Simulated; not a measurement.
# An interface of Zr on Si, part 2 of 4

This session takes Si and sets out to relax bulk Zr, strain Zr to the base's plane, then build the interface, and read its line-up and energy.

DFT PBE, scalar-relativistic, plane waves, PAW.

### 6 Zr strained to the base's plane

The (001) plane of Zr is fitted to the (111) plane of Si, a strain of +3.6 % along x and +3.6 % along y; the third vector and the atoms relax.

input.yaml

```yaml
crystal:
  lattice:
    - [6.6994692723, 0.0, 0.0]
    - [-3.3497346361, 5.8019105817, 0.0]
    - [0.0, 0.0, 4.9529333906]
  atoms:
    - { symbol: Zr, position: [0.3333333333, 0.1666666667, 0.25] }
    - { symbol: Zr, position: [0.3333333333, 0.6666666667, 0.25] }
    - { symbol: Zr, position: [0.8333333333, 0.1666666667, 0.25] }
    - { symbol: Zr, position: [0.8333333333, 0.6666666667, 0.25] }
    - { symbol: Zr, position: [0.1666666667, 0.3333333333, 0.75] }
    - { symbol: Zr, position: [0.1666666667, 0.8333333333, 0.75] }
    - { symbol: Zr, position: [0.6666666667, 0.3333333333, 0.75] }
    - { symbol: Zr, position: [0.6666666667, 0.8333333333, 0.75] }
basis:
  ecutwfc: 420
kpoints:
  mp_grid: { grid: [6, 6, 7] }
hamiltonian:
  xc: pbe
scf:
  occupations: { method: gaussian, width: 0.1 }
output:
  forces: true
  stress: true
  eigenvalues: true
relax:
  adjacent_minimum: "off"
  f_tol: 0.01
  max_steps: 50
  cell: { fix: [a, b, gamma], stress_tol: 0.1 }
```

On the command line:

```console
> dft run input.yaml --threads 8 --pin off --max-ram 20480MiB --backend cpu --events-out ev --progress --plain --runs-dir out
```

What it wrote:

```text
Warning: RAYON_NUM_THREADS=8 ignored (pool sized by the plan → 8); use --threads N
Engine: dft, x86_64-unknown-linux-gnu
Pseudopotentials: kind: paw
Pseudopotential: Zr, paw, valence charge 12, recommended cutoff 420 eV (normal), Zr.paw
Functional definition: PBE
  parameter kappa = 0.804
  parameter beta = 0.06672455060314922
  exchange = pbe_x(kappa = kappa, mu = beta*pi^2/3)
  correlation = pbe_c(beta = beta)
Crystal: 8 atoms, lattice volume = 192.519 Å³
Basis set: ecut = 420 eV, 3725 PW (Γ), exchange–correlation on 90×90×72 points (8 copies of the dense FFT grid, shifted against one another)
Bands: 58, of which v1, the nominal top of the filled ones, is band 48 counted from 1 (47 counted from 0)
Symmetry: 96 space group operations
Space group: P63/mmc (ITA 194), of the structure as read, at distance tolerance 5.8e-5 Å
k-points: 28 of 252
Non-local potential: Zr, projectors of the file, l = 0: 3, l = 1: 2, l = 2: 2, l = 3: 2
PAW form: soft (Blöchl's): semilocal exchange-correlation on the pseudo side does not see the compensation charge
PAW one-centre angular grid: Zr, 590 points (default); XC on 64 Gauss nodes
Initial density: superposition of atomic densities (neutral atoms: chi_scale 0, normalization atom), corrected by the library's trained network
Initial wavefunctions: pseudopotential atomic-orbital guess
Functional: x = pbe(κ = 0.804, μ = 0.2195149727645171), c = pbe(β = 0.06672455060314922)
SCF iter   1: F=—  HF=-33470.448964 eV  |F-HF|=—  |Δ(HF+E_count)|=         —  Δρ=3.97e-3  dr2=1.89e-2  ethr=1.77e-3  ⟨swp⟩=5.8  Hψ=6228  notcnv=0
preconditioner: auto → Kerker (q_TF=auto, 2.430 Å⁻¹)  [metal: Δε(μ)=0.099 eV  Ē_g=2.485 eV  σ=0.100 eV  W_gap=0.50  n_scr=44 (ndim 8)  ℏωp=15.1 eV  f_vac=0.000  D(μ)=7.19/eV (n_scr^D=58)]
SCF iter   2: F=—  HF=-33470.446873 eV  |F-HF|=—  |Δ(HF+E_count)|=   2.09e-3  Δρ=2.33e-3  dr2=7.32e-3  ethr=1.96e-5  ⟨swp⟩=1.9  Hψ=2341  notcnv=0
preconditioner: auto → Resta (q_TF=auto, 2.430 Å⁻¹)  ε∞=38.1  [insulator: Δε(μ)=0.104 eV  Ē_g=2.485 eV  σ=0.100 eV  W_gap=0.52  n_scr=44 (ndim 8)  ℏωp=15.1 eV  f_vac=0.000  D(μ)=7.30/eV (n_scr^D=58)  ε∞_Penn≈38.1]
SCF iter   3: F=—  HF=-33470.446601 eV  |F-HF|=—  |Δ(HF+E_count)|=   2.71e-4  Δρ=2.67e-4  dr2=7.95e-5  ethr=7.62e-6  ⟨swp⟩=2.9  Hψ=3077  notcnv=0
SCF iter   4: F=—  HF=-33470.446478 eV  |F-HF|=—  |Δ(HF+E_count)|=   1.23e-4  Δρ=7.34e-5  dr2=1.13e-5  ethr=8.28e-8  ⟨swp⟩=2.3  Hψ=2894  notcnv=0
SCF iter   5: F=—  HF=-33470.446477 eV  |F-HF|=—  |Δ(HF+E_count)|=   1.42e-6  Δρ=9.63e-6  dr2=1.18e-7  ethr=1.17e-8  ⟨swp⟩=2.1  Hψ=1953  notcnv=0
SCF iter   6: F=-33470.446477 eV  HF=-33470.446477 eV  |F-HF|=4.51e-10  |Δ(HF+E_count)|=   5.82e-8  Δρ=1.43e-6  dr2=2.78e-9  ethr=1.04e-10  ⟨swp⟩=8.0  Hψ=5356  notcnv=0
SCF 1 converged in 6 iterations: F = -33470.446477 eV  dr2 = 2.78e-9
relax step   1: F+E_penalty+E_count = -33470.44647692 eV  Δ(F+E_penalty+E_count) = +0.000e0 eV  max|allowed force component| = 2.602e-17 eV/Å  Δτ_max = 0.0000 Å  P = -2.109 GPa  Ω = 192.519 Å³  fix = [a, b, gamma]  reactions: a -4.306, b -4.306 GPa  (6 SCF iters, dr2 threshold 1.00e-7 eV, accepted)
Crystal: 8 atoms, lattice volume = 197.508 Å³
Basis set: ecut = 420 eV, 3845 PW (Γ), exchange–correlation on 90×90×72 points (8 copies of the dense FFT grid, shifted against one another)
Initial density: handed on by an earlier stage of this run
Initial wavefunctions: those handed on with the density
iter 1 solved again at ethr=7.06e-7 eV; its pass at ethr=3.10e-3 eV (dr2=6.78e-4 eV) is discarded
SCF iter   1: F=—  HF=-33470.454127 eV  |F-HF|=—  |Δ(HF+E_count)|=         —  Δρ=8.33e-4  dr2=5.86e-4  ethr=7.06e-7  ⟨swp⟩=3.2  Hψ=8711  notcnv=0
preconditioner: auto → Kerker (q_TF=auto, 2.419 Å⁻¹)  [metal: Δε(μ)=0.026 eV  Ē_g=2.425 eV  σ=0.100 eV  W_gap=0.15  n_scr=44 (ndim 8)  ℏωp=14.9 eV  f_vac=0.000  D(μ)=8.88/eV (n_scr^D=70)]
SCF iter   2: F=—  HF=-33470.454136 eV  |F-HF|=—  |Δ(HF+E_count)|=   9.26e-6  Δρ=4.74e-4  dr2=2.28e-4  ethr=6.10e-7  ⟨swp⟩=1.0  Hψ=1624  notcnv=0
SCF iter   3: F=—  HF=-33470.454145 eV  |F-HF|=—  |Δ(HF+E_count)|=   8.52e-6  Δρ=4.73e-5  dr2=5.19e-6  ethr=2.38e-7  ⟨swp⟩=2.0  Hψ=2046  notcnv=0
SCF iter   4: F=-33470.454144 eV  HF=-33470.454144 eV  |F-HF|=3.72e-8  |Δ(HF+E_count)|=   1.02e-6  Δρ=8.79e-6  dr2=1.52e-7  ethr=8.33e-10  ⟨swp⟩=5.9  Hψ=6893  notcnv=0
the search or the solves at the SCF's close seem to have found levels that the self-consistency loop had missed (the run counts 1). By its estimate they hold under 1e-12 electrons; where the run keeps them, the occupations were computed again with them
SCF 2 converged in 4 iterations: F = -33470.454144 eV  dr2 = 1.52e-7
relax step   2: F+E_penalty+E_count = -33470.45414360 eV  Δ(F+E_penalty+E_count) = -7.667e-3 eV  max|allowed force component| = 1.735e-17 eV/Å  Δτ_max = 0.0000 Å  P = -4.379 GPa  Ω = 197.508 Å³  energy of the carried Pulay correction = -5.353e-4 eV  fix = [a, b, gamma]  reactions: a -5.740, b -5.740 GPa  (4 SCF iters, dr2 threshold 8.00e-7 eV, accepted)
Crystal: 8 atoms, lattice volume = 195.410 Å³
Basis set: ecut = 420 eV, 3785 PW (Γ), exchange–correlation on 90×90×72 points (8 copies of the dense FFT grid, shifted against one another)
iter 1 solved again at ethr=1.10e-7 eV; its pass at ethr=3.10e-3 eV (dr2=1.06e-4 eV) is discarded
SCF iter   1: F=—  HF=-33470.465853 eV  |F-HF|=—  |Δ(HF+E_count)|=         —  Δρ=3.42e-4  dr2=8.49e-5  ethr=1.10e-7  ⟨swp⟩=3.6  Hψ=8539  notcnv=0
preconditioner: auto → Kerker (q_TF=auto, 2.424 Å⁻¹)  [metal: Δε(μ)=0.016 eV  Ē_g=2.448 eV  σ=0.100 eV  W_gap=0.09  n_scr=44 (ndim 8)  ℏωp=15.0 eV  f_vac=0.000  D(μ)=8.24/eV (n_scr^D=70)]
SCF iter   2: F=—  HF=-33470.465839 eV  |F-HF|=—  |Δ(HF+E_count)|=   1.42e-5  Δρ=1.92e-4  dr2=3.17e-5  ethr=8.84e-8  ⟨swp⟩=1.0  Hψ=1624  notcnv=0
SCF iter   3: F=—  HF=-33470.465843 eV  |F-HF|=—  |Δ(HF+E_count)|=   4.15e-6  Δρ=1.84e-5  dr2=8.67e-7  ethr=3.31e-8  ⟨swp⟩=2.0  Hψ=2048  notcnv=0
SCF iter   4: F=-33470.465843 eV  HF=-33470.465843 eV  |F-HF|=6.45e-9  |Δ(HF+E_count)|=   2.02e-7  Δρ=3.86e-6  dr2=2.77e-8  ethr=8.33e-10  ⟨swp⟩=3.2  Hψ=4453  notcnv=0
SCF 3 converged in 4 iterations: F = -33470.465843 eV  dr2 = 2.77e-8
relax step   3: F+E_penalty+E_count = -33470.46584255 eV  Δ(F+E_penalty+E_count) = -1.170e-2 eV  max|allowed force component| = 2.703e-17 eV/Å  Δτ_max = 0.0000 Å  P = -3.467 GPa  Ω = 195.410 Å³  energy of the carried Pulay correction = -3.118e-4 eV  fix = [a, b, gamma]  reactions: a -5.163, b -5.163 GPa  (4 SCF iters, dr2 threshold 8.00e-7 eV, accepted)
Initial wavefunctions: pseudopotential atomic-orbital guess (no wavefunctions were taken with the density)
iter 1 solved again at ethr=1.32e-7 eV; its pass at ethr=3.10e-3 eV (dr2=1.26e-4 eV) is discarded
SCF iter   1: F=—  HF=-33470.466297 eV  |F-HF|=—  |Δ(HF+E_count)|=         —  Δρ=2.85e-5  dr2=1.63e-7  ethr=1.32e-7  ⟨swp⟩=3.7  Hψ=11037  notcnv=0
SCF iter   2: F=—  HF=-33470.466178 eV  |F-HF|=—  |Δ(HF+E_count)|=   1.18e-4  Δρ=1.48e-5  dr2=4.80e-8  ethr=1.70e-10  ⟨swp⟩=2.4  Hψ=2883  notcnv=0
SCF iter   3: F=—  HF=-33470.466179 eV  |F-HF|=—  |Δ(HF+E_count)|=   5.29e-7  Δρ=7.38e-7  dr2=1.29e-9  ethr=5.00e-11  ⟨swp⟩=2.7  Hψ=3208  notcnv=0
SCF iter   4: F=-33470.466179 eV  HF=-33470.466179 eV  |F-HF|=1.46e-11  |Δ(HF+E_count)|=  2.18e-10  Δρ=2.01e-7  dr2=6.13e-11  ethr=1.00e-12  ⟨swp⟩=4.3  Hψ=4985  notcnv=0
SCF 4 converged in 4 iterations: F = -33470.466179 eV  dr2 = 6.13e-11
relax step   4: F+E_penalty+E_count = -33470.46617889 eV  Δ(F+E_penalty+E_count) = -3.363e-4 eV  max|allowed force component| = 3.318e-17 eV/Å  Δτ_max = 0.0000 Å  P = -3.466 GPa  Ω = 195.410 Å³  fix = [a, b, gamma]  reactions: a -5.163, b -5.163 GPa  stress off target by 7.32e-2 GPa on what of the cell is left free  SCF on the basis re-selected at this cell (its energy is not comparable with the rows above)  (4 SCF iters)
basis re-selected at this cell: Δ(F+E_penalty+E_count) = -3.363e-4 eV, ΔP = +0.001 GPa vs the last step (what re-selecting the basis moved, of the pressure what is left beyond the Pulay correction that the steps carried, after the strain that the cell walked since its last selection, with what the two solves' SCF thresholds leave and, on support functions, any second-order correction that the steps lacked; it is no measure of the basis error at this ecutwfc). This SCF's stress stands 7.32e-2 GPa from its target on what of the cell is left free (relax.cell.stress_tol is 1.00e-1 GPa) and its largest allowed force component is 3.32e-17 eV/Å (relax.f_tol is 1.00e-2 eV/Å): within both
SCF converged after 4 iterations
Free energy (F): -33470.466179 eV
Harris-Foulkes:  -33470.466179 eV  (|F-HF|=1.46e-11)
Internal energy: -33470.424968 eV  (E = F + TS)
E sigma→0 (E₀):  -33470.445573 eV
Entropy (-TS):   -0.041211 eV (-5.151 meV/atom)
Fermi energy:    13.261275 eV
--- Per-component energies (eV) ---
  E_band       = -854.704050
  E_kinetic    = 2650.277965
  E_local      = -5206.115480  (includes V_loc(G=0)·N_el)
  E_nonlocal   = 642.953597
  E_hartree    = 1610.859409
  E_xc         = -1287.776683
  E_vxc        = -1519.977272  (∫ρ·V_xc dr)
  E_paw        = -23632.230921  (= ΣΔE_a)
  E_vpaw       = -643.561876  (= ΣTr[D̂ρ^β])
  E_aug_tail   = 0.000198  (compensation charges beyond the density's cutoff)
  E_ewald      = -8248.393052
  E_smearing   = -0.041211  (= −TS)
  E_closure    = 0.000000  (closes the sum)
  Σ components = -33470.466179   (vs F -33470.466179, Δ=0.00e0)
--- Forces (eV/Å), atoms counted from 1 ---
  atom   1  Zr     0.00000000    -0.00000000    -0.00000000
  atom   2  Zr     0.00000000    -0.00000000    -0.00000000
  atom   3  Zr     0.00000000    -0.00000000    -0.00000000
  atom   4  Zr     0.00000000    -0.00000000    -0.00000000
  atom   5  Zr    -0.00000000     0.00000000     0.00000000
  atom   6  Zr    -0.00000000     0.00000000     0.00000000
  atom   7  Zr    -0.00000000     0.00000000     0.00000000
  atom   8  Zr    -0.00000000     0.00000000     0.00000000
  max |Σ_I F_I| component: 1.45e-17 eV/Å
--- Stress (GPa, compression-positive) ---
       -5.163080       0.000000       0.000000
        0.000000      -5.163080       0.000000
        0.000000       0.000000      -0.073192
  P = ⅓ Tr σ = -3.4665 GPa (-34.665 kbar)
--- Band table (eV; the first three rows and the last of 28) ---
  k-point 0: bands = ["-35.7035", "-35.5973", "-35.5973", "-35.5973", "-35.5463", "-35.5457", "-35.5457", "-35.5457", "-14.2047", "-13.9467", "-13.9467", "-13.9467", "-13.8214", "-13.8214", "-13.8214", "-13.7659", "-13.7659", "-13.7659", "-13.6229", "-13.6229", "-13.6229", "-13.5087", "-13.5087", "-13.5087", "-13.4570", "-13.4570", "-13.3522", "-13.3522", "-13.3522", "-13.2920", "-13.2920", "-13.2415", "7.6910", "10.3660", "10.7683", "10.7683", "10.7683", "10.8135", "10.8135", "10.8135", "11.3261", "11.3261", "11.3261", "12.7534", "12.7534", "12.7534", "13.4455", "13.4455", "13.4455", "13.9872", "13.9872", "14.2617", "14.2617", "14.2617", "14.6993", "14.7274", "14.7660", "14.7660"]
  k-point 1: bands = ["-35.6959", "-35.5948", "-35.5948", "-35.5948", "-35.5543", "-35.5483", "-35.5483", "-35.5483", "-14.1599", "-14.0118", "-14.0118", "-14.0118", "-13.8284", "-13.8284", "-13.8284", "-13.7302", "-13.7302", "-13.7302", "-13.6098", "-13.6098", "-13.6098", "-13.4689", "-13.4689", "-13.4689", "-13.4489", "-13.4489", "-13.3660", "-13.3660", "-13.3660", "-13.3002", "-13.3002", "-13.2926", "7.8675", "10.3662", "10.5186", "10.5186", "10.5186", "10.8748", "10.8748", "10.8748", "11.7735", "11.7735", "11.7735", "12.4434", "12.4434", "12.4434", "13.5897", "13.5897", "13.5897", "13.8357", "13.8357", "14.3763", "14.5502", "14.5614", "14.5614", "14.5614", "14.5949", "14.5949"]
  k-point 2: bands = ["-35.6743", "-35.5876", "-35.5876", "-35.5876", "-35.5763", "-35.5554", "-35.5554", "-35.5554", "-14.0726", "-14.0726", "-14.0726", "-14.0332", "-13.9395", "-13.9395", "-13.9395", "-13.5974", "-13.5974", "-13.5974", "-13.5731", "-13.5731", "-13.5731", "-13.4336", "-13.4262", "-13.4262", "-13.4224", "-13.4224", "-13.4224", "-13.4043", "-13.4043", "-13.4043", "-13.3233", "-13.3233", "8.3668", "10.2611", "10.3445", "10.3445", "10.3445", "10.9229", "10.9229", "10.9229", "12.0825", "12.0825", "12.0825", "12.4163", "12.4163", "12.4163", "13.6828", "13.6828", "13.7416", "14.0156", "14.0156", "14.0156", "14.1612", "14.2350", "14.2350", "14.3807", "14.3807", "14.3807"]
  k-point 27: bands = ["-35.6035", "-35.6035", "-35.6035", "-35.5802", "-35.5802", "-35.5802", "-35.5647", "-35.5647", "-13.9826", "-13.9826", "-13.9429", "-13.9429", "-13.9429", "-13.8586", "-13.8586", "-13.8586", "-13.7495", "-13.6723", "-13.5229", "-13.5229", "-13.5229", "-13.5001", "-13.5001", "-13.5001", "-13.4295", "-13.4295", "-13.4295", "-13.3784", "-13.3784", "-13.3763", "-13.3763", "-13.3763", "10.3978", "10.3978", "10.3978", "10.9767", "10.9767", "10.9767", "11.8705", "11.8705", "11.8798", "12.0601", "12.3504", "12.3504", "12.3504", "12.6376", "12.6376", "12.6376", "13.1831", "13.1831", "13.3860", "13.3860", "13.3860", "13.6674", "13.6674", "13.6674", "14.5841", "14.5841"]
--- Relaxed structure (3 steps of the walk, 3 accepted, 1 SCFs on fresh bases) ---
  F+E_penalty+E_count = -33470.46617889 eV   max|allowed force component| = 3.318e-17 eV/Å   (the final SCF, on the basis selected at the relaxed cell)
  cell:  # Å, volume = 195.4102 Å³
    - [6.699469272308633, -2.8867315102786242e-11, -8.286446753452917e-34]
    - [-3.3497346361293165, 5.801910581706957, 9.303689638682108e-34]
    - [-6.1261895750639996e-34, 4.4053498067875945e-34, 5.0273117843281145]
  atoms:
    - { symbol: Zr, position: [0.33333333333333337, 0.16666666666666666, 0.24999999999999997] }
    - { symbol: Zr, position: [0.33333333333333337, 0.6666666666666666, 0.24999999999999997] }
    - { symbol: Zr, position: [0.8333333333333334, 0.16666666666666666, 0.24999999999999997] }
    - { symbol: Zr, position: [0.8333333333333333, 0.6666666666666666, 0.24999999999999997] }
    - { symbol: Zr, position: [0.1666666666666666, 0.3333333333333333, 0.7499999999999999] }
    - { symbol: Zr, position: [0.1666666666666666, 0.8333333333333333, 0.7499999999999999] }
    - { symbol: Zr, position: [0.6666666666666665, 0.3333333333333333, 0.7499999999999999] }
    - { symbol: Zr, position: [0.6666666666666665, 0.8333333333333333, 0.7499999999999999] }
```

Run time: 14 s. Hardware: 8 threads of Intel Xeon Platinum 8488C (Sapphire Rapids), shared host; peak memory 1 GiB.

The steps of the relaxation:

| step | E - E(step 1) (eV/cell) | largest force component (eV/Å) | pressure (GPa) | volume (Å³) |
| --- | --- | --- | --- | --- |
| 1 | 0.0000 | 0.0000 | -2.11 | 192.52 |
| 2 | -0.0077 | 0.0000 | -4.38 | 197.51 |
| 3 | -0.0194 | 0.0000 | -3.47 | 195.41 |
| 4 | -0.0197 | 0.0000 | -3.47 | 195.41 |

Step 1 is the start. Step 4 repeats the geometry before it on a plane-wave basis chosen anew for that cell, so its energy need not be comparable with the rows above.

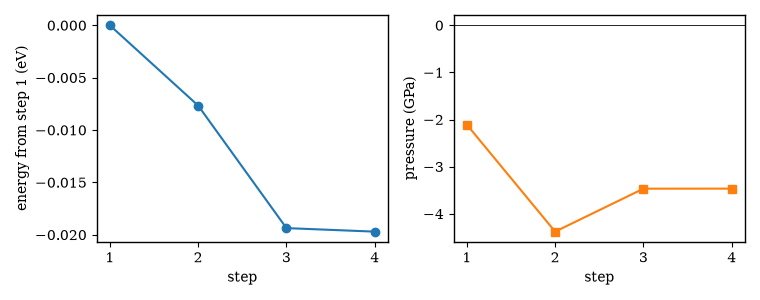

Energy and pressure along the relaxation.

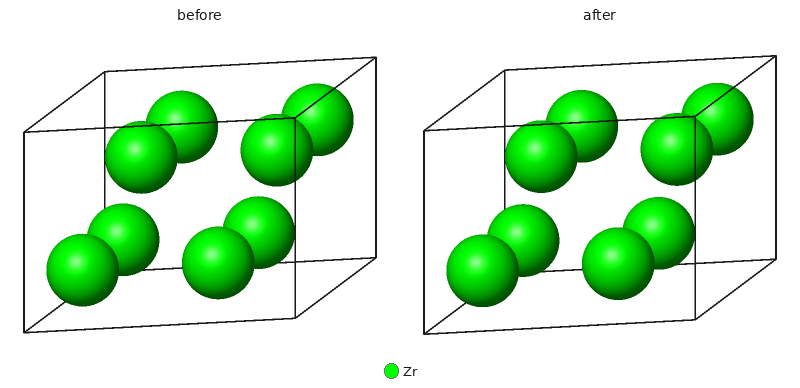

Before and after, at one scale. The change is too small to see at this scale.

|  | before | after | change |
| --- | --- | --- | --- |
| a (Å) | 6.699 | 6.699 | 0.0 % |
| b (Å) | 6.699 | 6.699 | 0.0 % |
| c (Å) | 4.953 | 5.027 | +1.5 % |
| volume (Å³/atom) | 24.06 | 24.43 | +1.5 % |
| shortest distance (Å) | 3.142 | 3.172 | +0.9 % |
| space group (0.01 Å) | P6_3/mmc | P6_3/mmc | same |

Forces and stress were held to the start's 96 operations: a distortion of lower symmetry was not tested.

The pressure that remains comes from the held plane.

### 7 Single point of the strained film

input.yaml: that of step 6 with these lines changed.

```diff
@@ -4,3 +4,3 @@
     - [-3.3497346361, 5.8019105817, 0.0]
-    - [0.0, 0.0, 4.9529333906]
+    - [0.0, 0.0, 5.0273117843]
   atoms:
@@ -26,6 +26 @@
   eigenvalues: true
-relax:
-  adjacent_minimum: "off"
-  f_tol: 0.01
-  max_steps: 50
-  cell: { fix: [a, b, gamma], stress_tol: 0.1 }
```

On the command line:

```console
> dft run input.yaml --threads 8 --pin off --max-ram 20480MiB --backend cpu --events-out ev --progress --plain --runs-dir out
```

What it wrote (excerpt; [...] marks lines left out):

```text
Warning: RAYON_NUM_THREADS=8 ignored (pool sized by the plan → 8); use --threads N
[...]
[... 3 set-up lines as earlier in the session ...]
[...]
Crystal: 8 atoms, lattice volume = 195.410 Å³
Basis set: ecut = 420 eV, 3785 PW (Γ), exchange–correlation on 90×90×72 points (8 copies of the dense FFT grid, shifted against one another)
[...]
  atom   5  Zr     0.00000000     0.00000000    -0.00000000
  atom   6  Zr     0.00000000     0.00000000     0.00000000
  atom   7  Zr     0.00000000     0.00000000    -0.00000000
  atom   8  Zr     0.00000000     0.00000000    -0.00000000
[...]
--- Stress (GPa, compression-positive) ---
       -5.163102      -0.000000      -0.000000
       -0.000000      -5.163102      -0.000000
       -0.000000      -0.000000      -0.073227
  P = ⅓ Tr σ = -3.4665 GPa (-34.665 kbar)
--- Band table (eV; the first three rows and the last of 28) ---
[...]
```

It took 3.1 s on 8 threads of Intel Xeon Platinum 8488C (Sapphire Rapids), shared host; peak memory 1 GiB.

### 8 A further run, with the input changed

input.yaml: that of step 7 with these lines changed.

```diff
@@ -21,6 +21,7 @@
 scf:
-  occupations: { method: gaussian, width: 0.1 }
+  occupations: { method: fixed }
+  max_iter: 60
 output:
   forces: true
+  eigenvalues: true
   stress: true
-  eigenvalues: true
```

On the command line:

```console
> dft run input.yaml --threads 8 --pin off --max-ram 20480MiB --backend cpu --events-out ev --progress --plain --runs-dir out
```

What it wrote (excerpt; [...] marks lines left out):

```text
Warning: RAYON_NUM_THREADS=8 ignored (pool sized by the plan → 8); use --threads N
[...]
[... 3 set-up lines as earlier in the session ...]
[...]
Crystal: 8 atoms, lattice volume = 195.410 Å³
Basis set: ecut = 420 eV, 3785 PW (Γ), exchange–correlation on 90×90×72 points (8 copies of the dense FFT grid, shifted against one another)
Bands: 58, of which v1, the nominal top of the filled ones, is band 48 counted from 1 (47 counted from 0)
[... 1 set-up line as earlier in the session ...]
[...]
WARN: a fill by count may have filled part of one level: at k-index 3 the highest filled band, 13.708984 eV, and the lowest empty band, 13.708984 eV, stand 7.638e-14 eV apart, within the solve's uncertainty, 3.162e-4 eV. If they are one level, whatever splits it, however little, can move [...]
  atom   2  Zr     0.00000000    -0.00000000    -0.00000000
  atom   3  Zr     0.00000000    -0.00000000     0.00000000
  atom   4  Zr     0.00000000    -0.00000000    -0.00000000
  atom   5  Zr    -0.00000000     0.00000000     0.00000000
  atom   6  Zr    -0.00000000     0.00000000     0.00000000
  atom   7  Zr     0.00000000     0.00000000    -0.00000000
  atom   8  Zr    -0.00000000     0.00000000    -0.00000000
[...]
--- Stress (GPa, compression-positive) ---
       -4.742338      -0.000000       0.000000
       -0.000000      -4.742338      -0.000000
        0.000000      -0.000000      -1.948188
  P = ⅓ Tr σ = -3.8110 GPa (-38.110 kbar)
--- Band table (eV; the first three rows and the last of 28) ---
[...]
```

Run time: 3.9 s. Hardware: 8 threads of Intel Xeon Platinum 8488C (Sapphire Rapids), shared host; peak memory 0.99 GiB.

### 9 Can this result be trusted?

This run ends as converged, with warnings (band overlap at count, metallic iterate, unresolved pair at count). Its log warns: «a fill by count may have filled part of one level: at k-index 3 the highest filled band, 13.708984 eV, and the lowest empty band, 13.708984 eV, stand 7.638e-14 eV apart ...»

In the input, scf.occupations.method is fixed; scf.occupations.width is missing. What could go wrong: fixed occupations where they can't hold. It still converged here, which does not make the setting sound.

The way back: set scf.occupations.method to gaussian and scf.occupations.width to 0.1.

| run | ending | energy change | pressure (GPa) | gap (eV) | force (eV/Å) | cycles | time |
| --- | --- | --- | --- | --- | --- | --- | --- |
| step 7 | converged | 0 | -3.5 | 0.00 | 0.00 | 6 | 3.1 s |
| altered | converged | +30.7 meV/atom (σ→0) | -3.8 | 0.00 | 0.00 | 6 | 3.9 s |

Changing the smearing moves the energy by +30.7 meV/atom (σ→0 values), and the pressure goes from -3.5 to -3.8 GPa.

(Continued in part 3 of 4.)
